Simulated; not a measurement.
**TiB2: relaxing cell and atoms and phonons**

The task, for TiB2: 2 runs in a chain (relaxing cell and atoms and phonons).

Program: an electronic-structure code. Level of theory: DFT LDA, scalar-relativistic, plane waves, PAW. These are calculated values, not measurements.

**What was measured.**

A printed reference work, monograph reports, for a bulk crystal of TiB2: lattice constant a 3.028 Å; lattice constant c 3.228 Å.

How close the calculation comes is told below.

### 1 Starting point

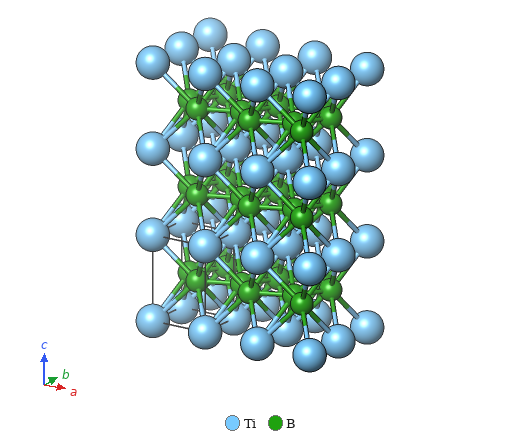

The starting structure, seen slightly off an axis (titanium blue, boron green). 3×2×3 cells are drawn. Atoms on the faces are drawn again on the opposite ones.

As a file:

```
Ti B
1.0
     3.02920    0.00000    0.00000
    -1.51460    2.62336    0.00000
     0.00000    0.00000    3.22840
Ti B
1 2
Direct
  0.00000 0.00000 0.00000
  0.33333 0.66667 0.50000
  0.66667 0.33333 0.50000
```

The structure rests on an entry of the Crystallography Open Database; cell or positions may have been set otherwise for this series.

### 2 Relaxing cell and atoms: TiB2, no spin

Input file input.yaml:

```yaml
crystal:
  lattice:
    - [3.0292, 0.0, 0.0]
    - [-1.5146, 2.6233641531, 0.0]
    - [0.0, 0.0, 3.2284]
  atoms:
    - { symbol: Ti, position: [0.0, 0.0, 0.0] }
    - { symbol: B, position: [0.3333333333, 0.6666666667, 0.5] }
    - { symbol: B, position: [0.6666666667, 0.3333333333, 0.5] }
scf:
  occupations: { method: gaussian, width: 0.1 }
output:
  forces: true
  stress: true
  eigenvalues: true
  write_density: true
  write_potential: true
  elf: true
  volumetric_format: npy
hamiltonian:
  xc: lda
relax:
  f_tol: 0.001
  max_steps: 60
  cell: { stress_tol: 0.03 }
kpoints:
  mp_grid: { grid: [16, 16, 14] }
```

Command:

```console
> dft run input.yaml --threads 8 --pin off --max-ram 10240MiB --backend cpu --events-out ev --progress --plain --runs-dir out
```

The program printed:

```text
Warning: RAYON_NUM_THREADS=8 ignored (pool sized by the plan → 8); use --threads N
Engine: dft, aarch64-unknown-linux-gnu
Pseudopotentials: kind: paw
Pseudopotential: Ti, paw, valence charge 12, recommended cutoff 420 eV (normal), Ti.paw
Pseudopotential: B, paw, valence charge 3, recommended cutoff 420 eV (normal), B.paw
Functional definition: SPW92
  exchange = slater_x
  correlation = pw_c
Crystal: 3 atoms, lattice volume = 25.655 Å³
Basis set: ecut = 420 eV, 503 PW (Γ)
Bands: 13, of which v1, the nominal top of the filled ones, is band 9 counted from 1 (8 counted from 0)
Symmetry: 24 space group operations
Space group: P6/mmm (ITA 191), of the structure as read, at distance tolerance 2.9e-5 Å
k-points: 240 of 3584
Non-local potential: Ti, projectors of the file, l = 0: 3, l = 1: 2, l = 2: 3, l = 3: 1
Non-local potential: B, projectors of the file, l = 0: 2, l = 1: 2, l = 2: 1
PAW form: soft (Blöchl's): semilocal exchange-correlation on the pseudo side does not see the compensation charge
PAW frozen core: Ti, regenerated for the run's functional, and the local potential with it (the file was generated under x = pbe(κ = 0.804, μ = 0.2195149727645171), c = pbe(β = 0.06672455060314922))
PAW frozen core: B, regenerated for the run's functional, and the local potential with it (the file was generated under x = pbe(κ = 0.804, μ = 0.2195149727645171), c = pbe(β = 0.06672455060314922))
PAW one-centre angular grid: Ti, 590 points (default); XC on 64 Gauss nodes
PAW one-centre angular grid: B, 110 points (default); XC on 64 Gauss nodes
Initial density: superposition of atomic densities (neutral atoms: chi_scale 0, normalization atom), corrected by the library's trained network
Initial wavefunctions: pseudopotential atomic-orbital guess
Functional: x = slater, c = lda
SCF iter   1: F=—  HF=-2753.264850 eV  |F-HF|=—  |Δ(HF+E_count)|=         —  Δρ=5.75e-3  dr2=4.61e-3  ethr=1.77e-3  ⟨swp⟩=4.4  Hψ=15207  notcnv=0
preconditioner: auto → none  [metal: Δε(μ)=0.014 eV  Ē_g=8.007 eV  σ=0.100 eV  W_gap=0.08  n_scr=8 (ndim 8)  ℏωp=23.2 eV  f_vac=0.000  D(μ)=0.24/eV (n_scr^D=0)  sad-step TF]
SCF iter   2: F=—  HF=-2753.263665 eV  |F-HF|=—  |Δ(HF+E_count)|=   1.18e-3  Δρ=3.13e-3  dr2=2.04e-3  ethr=2.56e-5  ⟨swp⟩=1.3  Hψ=5457  notcnv=0
SCF iter   3: F=—  HF=-2753.263159 eV  |F-HF|=—  |Δ(HF+E_count)|=   5.06e-4  Δρ=4.32e-4  dr2=3.48e-5  ethr=1.13e-5  ⟨swp⟩=2.1  Hψ=4317  notcnv=0
SCF iter   4: F=—  HF=-2753.263153 eV  |F-HF|=—  |Δ(HF+E_count)|=   5.66e-6  Δρ=3.74e-5  dr2=2.51e-7  ethr=1.93e-7  ⟨swp⟩=1.8  Hψ=3370  notcnv=0
iter 5 did not close the SCF: its close was put off for the readings that it lacked (scf_convergence_deferred on its scf_iter line)
SCF iter   5: F=-2753.263153 eV  HF=-2753.263153 eV  |F-HF|=5.16e-9  |Δ(HF+E_count)|=   3.00e-8  Δρ=7.77e-6  dr2=1.02e-8  ethr=1.39e-9  ⟨swp⟩=2.1  Hψ=5238  notcnv=0
SCF iter   6: F=-2753.263153 eV  HF=-2753.263153 eV  |F-HF|=9.28e-11  |Δ(HF+E_count)|=   1.48e-9  Δρ=7.62e-7  dr2=1.22e-10  ethr=5.65e-11  ⟨swp⟩=4.3  Hψ=15628  notcnv=0
SCF 1 converged in 6 iterations: F = -2753.263153 eV  dr2 = 1.22e-10
relax step   1: F+E_penalty+E_count = -2753.26315347 eV  Δ(F+E_penalty+E_count) = +0.000e0 eV  max|allowed force component| = 3.207e-16 eV/Å  Δτ_max = 0.0000 Å  P = -11.290 GPa  Ω = 25.655 Å³  (6 SCF iters, dr2 threshold 1.00e-7 eV, accepted)
Crystal: 3 atoms, lattice volume = 24.737 Å³
Basis set: ecut = 420 eV, 467 PW (Γ)
Initial density: handed on by an earlier stage of this run
Initial wavefunctions: those handed on with the density
iter 1 solved again at ethr=1.00e-4 eV; its pass at ethr=3.10e-3 eV (dr2=1.80e-2 eV) is discarded
SCF iter   1: F=—  HF=-2753.308869 eV  |F-HF|=—  |Δ(HF+E_count)|=         —  Δρ=6.38e-3  dr2=1.81e-2  ethr=1.00e-4  ⟨swp⟩=1.0  Hψ=20741  notcnv=0
preconditioner: auto → none  [metal: Δε(μ)=0.026 eV  Ē_g=8.335 eV  σ=0.100 eV  W_gap=0.15  n_scr=8 (ndim 8)  ℏωp=23.6 eV  f_vac=0.000  D(μ)=0.25/eV (n_scr^D=0)]
SCF iter   2: F=—  HF=-2753.304988 eV  |F-HF|=—  |Δ(HF+E_count)|=   3.88e-3  Δρ=2.30e-3  dr2=2.30e-3  ethr=1.00e-4  ⟨swp⟩=1.9  Hψ=3386  notcnv=0
SCF iter   3: F=—  HF=-2753.304442 eV  |F-HF|=—  |Δ(HF+E_count)|=   5.46e-4  Δρ=2.06e-4  dr2=3.80e-6  ethr=1.28e-5  ⟨swp⟩=2.2  Hψ=3817  notcnv=0
SCF iter   4: F=—  HF=-2753.304443 eV  |F-HF|=—  |Δ(HF+E_count)|=   1.24e-6  Δρ=3.95e-5  dr2=2.00e-7  ethr=2.11e-8  ⟨swp⟩=2.1  Hψ=4933  notcnv=0
iter 5 did not close the SCF: its close was put off for the readings that it lacked (scf_convergence_deferred on its scf_iter line)
SCF iter   5: F=-2753.304443 eV  HF=-2753.304443 eV  |F-HF|=1.55e-9  |Δ(HF+E_count)|=   1.53e-9  Δρ=4.92e-6  dr2=4.60e-9  ethr=1.11e-9  ⟨swp⟩=2.9  Hψ=5321  notcnv=0
SCF iter   6: F=-2753.304443 eV  HF=-2753.304443 eV  |F-HF|=2.77e-11  |Δ(HF+E_count)|=  7.73e-12  Δρ=5.81e-7  dr2=3.01e-11  ethr=2.56e-11  ⟨swp⟩=4.7  Hψ=15519  notcnv=0
SCF 2 converged in 6 iterations: F = -2753.304443 eV  dr2 = 3.01e-11
relax step   2: F+E_penalty+E_count = -2753.30444341 eV  Δ(F+E_penalty+E_count) = -4.129e-2 eV  max|allowed force component| = 3.747e-16 eV/Å  Δτ_max = 0.0000 Å  P = -2.478 GPa  Ω = 24.737 Å³  energy of the carried Pulay correction = +1.636e-3 eV  (6 SCF iters, dr2 threshold 3.00e-7 eV, accepted)
Crystal: 3 atoms, lattice volume = 24.504 Å³
iter 1 solved again at ethr=1.93e-5 eV; its pass at ethr=3.10e-3 eV (dr2=3.47e-3 eV) is discarded
SCF iter   1: F=—  HF=-2753.307784 eV  |F-HF|=—  |Δ(HF+E_count)|=         —  Δρ=3.01e-3  dr2=3.50e-3  ethr=1.93e-5  ⟨swp⟩=1.0  Hψ=18343  notcnv=0
preconditioner: auto → none  [metal: Δε(μ)=0.043 eV  Ē_g=8.346 eV  σ=0.100 eV  W_gap=0.24  n_scr=8 (ndim 8)  ℏωp=23.7 eV  f_vac=0.000  D(μ)=0.23/eV (n_scr^D=0)]
SCF iter   2: F=—  HF=-2753.307017 eV  |F-HF|=—  |Δ(HF+E_count)|=   7.67e-4  Δρ=1.09e-3  dr2=4.77e-4  ethr=1.93e-5  ⟨swp⟩=1.7  Hψ=3333  notcnv=0
SCF iter   3: F=—  HF=-2753.306897 eV  |F-HF|=—  |Δ(HF+E_count)|=   1.20e-4  Δρ=7.40e-5  dr2=5.15e-7  ethr=2.65e-6  ⟨swp⟩=2.3  Hψ=4102  notcnv=0
SCF iter   4: F=—  HF=-2753.306897 eV  |F-HF|=—  |Δ(HF+E_count)|=   2.21e-7  Δρ=1.05e-5  dr2=1.48e-8  ethr=2.86e-9  ⟨swp⟩=2.4  Hψ=4335  notcnv=0
iter 5 did not close the SCF: its close was put off for the readings that it lacked (scf_convergence_deferred on its scf_iter line)
SCF iter   5: F=-2753.306897 eV  HF=-2753.306897 eV  |F-HF|=2.34e-10  |Δ(HF+E_count)|=   2.90e-9  Δρ=1.38e-6  dr2=2.28e-10  ethr=8.23e-11  ⟨swp⟩=2.0  Hψ=4929  notcnv=0
SCF iter   6: F=-2753.306897 eV  HF=-2753.306897 eV  |F-HF|=8.19e-12  |Δ(HF+E_count)|=  4.00e-11  Δρ=2.56e-7  dr2=1.21e-11  ethr=1.27e-12  ⟨swp⟩=3.9  Hψ=14043  notcnv=0
the search or the solves at the SCF's close seem to have found levels that the self-consistency loop had missed (the run counts 1). By its estimate they hold under 1e-12 electrons; where the run keeps them, the occupations were computed again with them
SCF 3 converged in 6 iterations: F = -2753.306897 eV  dr2 = 1.21e-11
relax step   3: F+E_penalty+E_count = -2753.30689745 eV  Δ(F+E_penalty+E_count) = -2.454e-3 eV  max|allowed force component| = 3.562e-16 eV/Å  Δτ_max = 0.0000 Å  P = +0.429 GPa  Ω = 24.504 Å³  energy of the carried Pulay correction = +2.083e-3 eV  (6 SCF iters, dr2 threshold 3.00e-7 eV, accepted)
[... 14 lines left out ...]
relax step   4: F+E_penalty+E_count = -2753.30702991 eV  Δ(F+E_penalty+E_count) = -1.325e-4 eV  max|allowed force component| = 3.886e-16 eV/Å  Δτ_max = 0.0000 Å  P = +0.012 GPa  Ω = 24.532 Å³  energy of the carried Pulay correction = +2.027e-3 eV  (6 SCF iters, dr2 threshold 3.00e-7 eV, accepted)
[... 14 lines left out ...]
relax step   5: F+E_penalty+E_count = -2753.30702799 eV  Δ(F+E_penalty+E_count) = +1.916e-6 eV  max|allowed force component| = 2.714e-16 eV/Å  Δτ_max = 0.0000 Å  P = +0.001 GPa  Ω = 24.533 Å³  energy of the carried Pulay correction = +2.024e-3 eV  (6 SCF iters, accepted)
[... 10 lines left out ...]
relax step   6: F+E_penalty+E_count = -2753.30535890 eV  Δ(F+E_penalty+E_count) = +1.669e-3 eV  max|allowed force component| = 2.714e-16 eV/Å  Δτ_max = 0.0000 Å  P = -0.099 GPa  Ω = 24.533 Å³  stress off target by 1.09e-1 GPa  SCF on the basis re-selected at this cell (its energy is not comparable with the rows above)  (6 SCF iters)
[... 14 lines left out ...]
relax step   7: F+E_penalty+E_count = -2753.30537795 eV  Δ(F+E_penalty+E_count) = -1.905e-5 eV  max|allowed force component| = 3.608e-16 eV/Å  Δτ_max = 0.0000 Å  P = -0.001 GPa  Ω = 24.524 Å³  energy of the carried Pulay correction = +1.625e-5 eV  (6 SCF iters, accepted)
iter 1 solved again at ethr=1.66e-9 eV; its pass at ethr=3.10e-3 eV (dr2=2.98e-7 eV) is discarded
SCF iter   1: F=—  HF=-2753.305358 eV  |F-HF|=—  |Δ(HF+E_count)|=         —  Δρ=1.57e-6  dr2=8.39e-11  ethr=1.66e-9  ⟨swp⟩=3.2  Hψ=24918  notcnv=0
preconditioner: auto → none  [metal: Δε(μ)=0.050 eV  Ē_g=8.315 eV  σ=0.100 eV  W_gap=0.27  n_scr=8 (ndim 8)  ℏωp=23.7 eV  f_vac=0.000  D(μ)=0.23/eV (n_scr^D=0)]
SCF iter   2: F=—  HF=-2753.305358 eV  |F-HF|=—  |Δ(HF+E_count)|=  3.23e-11  Δρ=8.00e-7  dr2=1.89e-11  ethr=1.00e-12  ⟨swp⟩=2.3  Hψ=5264  notcnv=0
iter 3 did not close the SCF: its close was put off for the readings that it lacked (scf_convergence_deferred on its scf_iter line)
SCF iter   3: F=-2753.305358 eV  HF=-2753.305358 eV  |F-HF|=0.00e0  |Δ(HF+E_count)|=  4.32e-11  Δρ=4.95e-8  dr2=3.40e-13  ethr=1.00e-12  ⟨swp⟩=1.0  Hψ=3120  notcnv=0
iter 4 did not close the SCF: its close was put off for the readings that it lacked (scf_convergence_deferred on its scf_iter line)
SCF iter   4: F=-2753.305358 eV  HF=-2753.305358 eV  |F-HF|=4.55e-13  |Δ(HF+E_count)|=  4.55e-13  Δρ=5.82e-9  dr2=7.48e-15  ethr=1.00e-12  ⟨swp⟩=1.0  Hψ=3120  notcnv=0
iter 5 did not close the SCF: its close was put off for the readings that it lacked (scf_convergence_deferred on its scf_iter line)
SCF iter   5: F=-2753.305358 eV  HF=-2753.305358 eV  |F-HF|=0.00e0  |Δ(HF+E_count)|=    0.00e0  Δρ=1.03e-9  dr2=3.79e-16  ethr=1.00e-12  ⟨swp⟩=1.0  Hψ=3120  notcnv=0
iter 6 did not close the SCF: its close was put off for the readings that it lacked (scf_convergence_deferred on its scf_iter line)
SCF iter   6: F=-2753.305358 eV  HF=-2753.305358 eV  |F-HF|=0.00e0  |Δ(HF+E_count)|=  4.55e-13  Δρ=2.18e-10  dr2=3.34e-18  ethr=1.00e-12  ⟨swp⟩=1.0  Hψ=3120  notcnv=0
SCF iter   7: F=-2753.305358 eV  HF=-2753.305358 eV  |F-HF|=1.36e-12  |Δ(HF+E_count)|=  1.36e-12  Δρ=2.67e-11  dr2=2.42e-19  ethr=1.00e-12  ⟨swp⟩=1.3  Hψ=7280  notcnv=0
SCF 8 converged in 7 iterations: F = -2753.305358 eV  dr2 = 2.42e-19
relax step   8: F+E_penalty+E_count = -2753.30535787 eV  Δ(F+E_penalty+E_count) = +2.008e-5 eV  max|allowed force component| = 3.608e-16 eV/Å  Δτ_max = 0.0000 Å  P = -0.001 GPa  Ω = 24.524 Å³  stress off target by 1.69e-3 GPa  SCF on the basis re-selected at this cell (its energy is not comparable with the rows above)  (7 SCF iters)
basis re-selected at this cell: Δ(F+E_penalty+E_count) = +2.008e-5 eV, ΔP = -0.001 GPa vs the last step (what re-selecting the basis moved, of the pressure what is left beyond the Pulay correction that the steps carried, after the strain that the cell walked since its last selection, with what the two solves' SCF thresholds leave and, on support functions, any second-order correction that the steps lacked; it is no measure of the basis error at this ecutwfc). This SCF's stress stands 1.69e-3 GPa from its target on what of the cell is left free (relax.cell.stress_tol is 3.00e-2 GPa) and its largest allowed force component is 3.61e-16 eV/Å (relax.f_tol is 1.00e-3 eV/Å): within both
SCF converged after 7 iterations
Free energy (F): -2753.305358 eV
Harris-Foulkes:  -2753.305358 eV  (|F-HF|=1.36e-12)
Internal energy: -2753.304223 eV  (E = F + TS)
E sigma→0 (E₀):  -2753.304790 eV
Entropy (-TS):   -0.001135 eV (-0.378 meV/atom)
Fermi energy:    15.626085 eV
--- Per-component energies (eV) ---
  E_band       = -82.431288
  E_kinetic    = 379.835410
  E_local      = -767.028710  (includes V_loc(G=0)·N_el)
  E_nonlocal   = 34.163639
  E_hartree    = 326.281610
  E_xc         = -165.258672
  E_vxc        = -203.809684  (∫ρ·V_xc dr)
  E_paw        = -1144.389222  (= ΣΔE_a)
  E_vpaw       = -178.155258  (= ΣTr[D̂ρ^β])
  E_aug_tail   = 0.000094  (compensation charges beyond the density's cutoff)
  E_ewald      = -1417.325991
  E_core_change = 0.417619  (= ΣΔE_core)
  E_smearing   = -0.001135  (= −TS)
  E_closure    = -0.000000  (closes the sum)
  Σ components = -2753.305358   (vs F -2753.305358, Δ=0.00e0)
--- Forces (eV/Å), atoms counted from 1 ---
  atom   1  Ti    -0.00000000     0.00000000     0.00000000
  atom   2  B      0.00000000    -0.00000000     0.00000000
  atom   3  B     -0.00000000     0.00000000    -0.00000000
  max |Σ_I F_I| component: 5.55e-17 eV/Å
--- Stress (GPa, compression-positive) ---
       -0.001198       0.000000      -0.000000
        0.000000      -0.001198      -0.000000
       -0.000000      -0.000000      -0.001687
  P = ⅓ Tr σ = -0.0014 GPa (-0.014 kbar)
--- Band table (eV; the first three rows and the last of 240) ---
  k-point 0: bands = ["-40.6086", "-17.2836", "-16.9431", "-16.9431", "2.0662", "12.8517", "12.8517", "13.4058", "13.4419", "17.6268", "17.6268", "19.5221", "19.5221"]
  k-point 1: bands = ["-40.6076", "-17.2967", "-16.9421", "-16.9421", "2.1404", "12.5098", "12.9088", "12.9088", "14.2692", "17.4271", "17.4271", "19.3932", "19.3932"]
  k-point 2: bands = ["-40.6047", "-17.3334", "-16.9391", "-16.9391", "2.3575", "11.5468", "13.0781", "13.0781", "15.0445", "16.9692", "16.9692", "19.0274", "19.0274"]
  k-point 239: bands = ["-40.5134", "-17.4149", "-17.2658", "-17.2083", "6.6903", "7.2967", "9.9035", "12.3308", "12.4540", "18.3108", "20.0271", "20.1355", "20.3299"]
--- Relaxed structure (6 steps of the walk, 6 accepted, 2 SCFs on fresh bases) ---
  F+E_penalty+E_count = -2753.30535787 eV   max|allowed force component| = 3.608e-16 eV/Å   (the final SCF, on the basis selected at the relaxed cell)
  cell:  # Å, volume = 24.5242 Å³
    - [2.9936728779592916, 3.164927706113856e-33, 1.6483998469343e-35]
    - [-1.4968364389796458, 2.5925967629332183, -2.080998592601993e-34]
    - [1.7567985164027276e-35, -2.459517922963819e-34, 3.159769679241235]
  atoms:
    - { symbol: Ti, position: [-1.502997021926191e-34, -3.5687609136310826e-35, 7.721336384202043e-85] }
    - { symbol: B, position: [0.3333333333333333, 0.6666666666666666, 0.5] }
    - { symbol: B, position: [0.6666666666666666, 0.3333333333333333, 0.5] }
```

Run time: 11 s. Hardware: 8 threads of Arm Neoverse N1, shared host; peak memory 0.42 GiB.

Relaxation path:

| step | E - E(step 1) (eV/cell) | largest force component (eV/Å) | pressure (GPa) | volume (Å³) |
| --- | --- | --- | --- | --- |
| 1 | 0.0000 | 0.0000 | -11.29 | 25.66 |
| 2 | -0.0413 | 0.0000 | -2.48 | 24.74 |
| 3 | -0.0437 | 0.0000 | 0.43 | 24.50 |
| 4 | -0.0439 | 0.0000 | 0.01 | 24.53 |
| 5 | -0.0439 | 0.0000 | 0.00 | 24.53 |
| 6 | -0.0422 | 0.0000 | -0.10 | 24.53 |
| 7 | -0.0422 | 0.0000 | 0.00 | 24.52 |
| 8 | -0.0422 | 0.0000 | 0.00 | 24.52 |

Step 1 is the start. Steps 6, 8 each repeat the geometry before them on a plane-wave basis chosen anew, so the energy can jump there without any move.

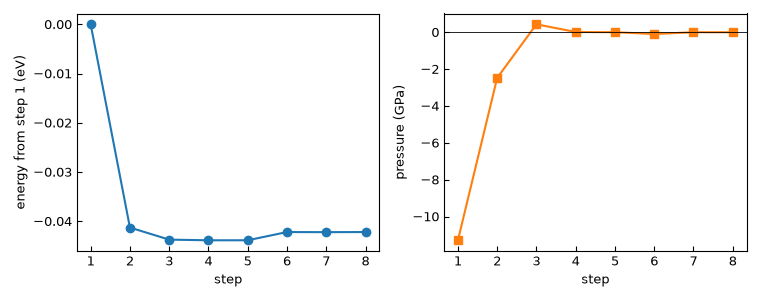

Energy and pressure along the relaxation.

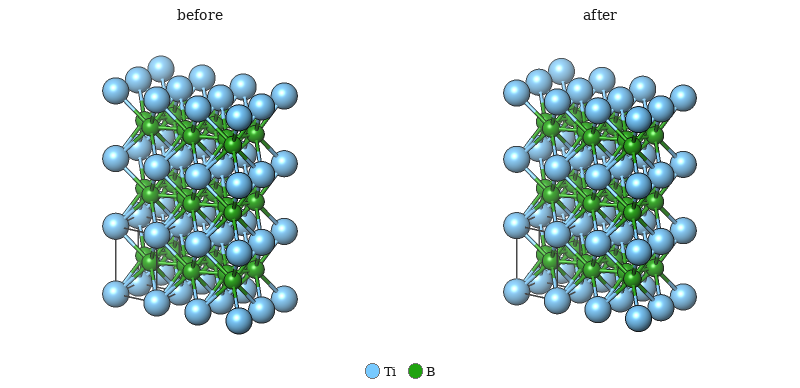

The structure before (left) and after (right) the relaxation, drawn at the same scale. The change is too small to see at this scale.

|  | before | after | change |
| --- | --- | --- | --- |
| a (Å) | 3.029 | 2.994 | -1.2 % |
| b (Å) | 3.029 | 2.994 | -1.2 % |
| c (Å) | 3.228 | 3.160 | -2.1 % |
| volume (Å³/atom) | 8.55 | 8.17 | -4.4 % |
| shortest distance (Å) | 1.749 | 1.728 | -1.2 % |
| space group (0.01 Å) | P6/mmm | P6/mmm | same |

Forces and stress were held to the start's 24 operations: a distortion of lower symmetry was not tested.

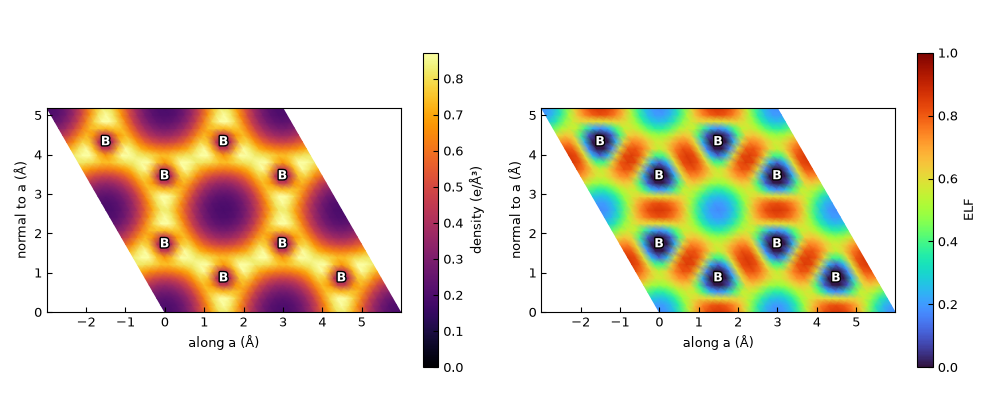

Density (left) and ELF (right) in a lattice plane of the grid's cell (edges 2.99 and 2.99 Å, at 0.500 of the third edge), which holds B. Only atoms in the plane are labelled. Both are smooth fields of the valence electrons: close to the nuclei they are not physical.

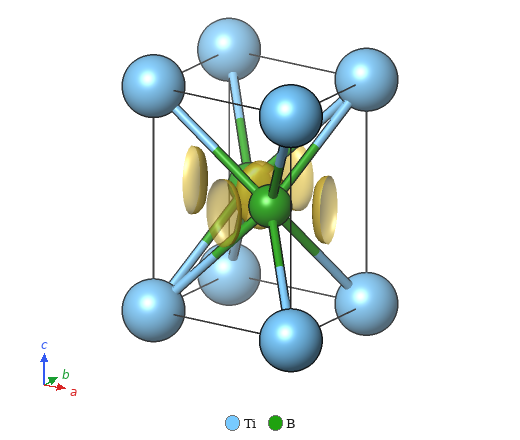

Surface of ELF = 0.80, drawn in one cell.

The highest ELF values outside the cores: 0.86 on the B–B line, 0.9 Å from B.

(Part 1 of 2 ends here.)
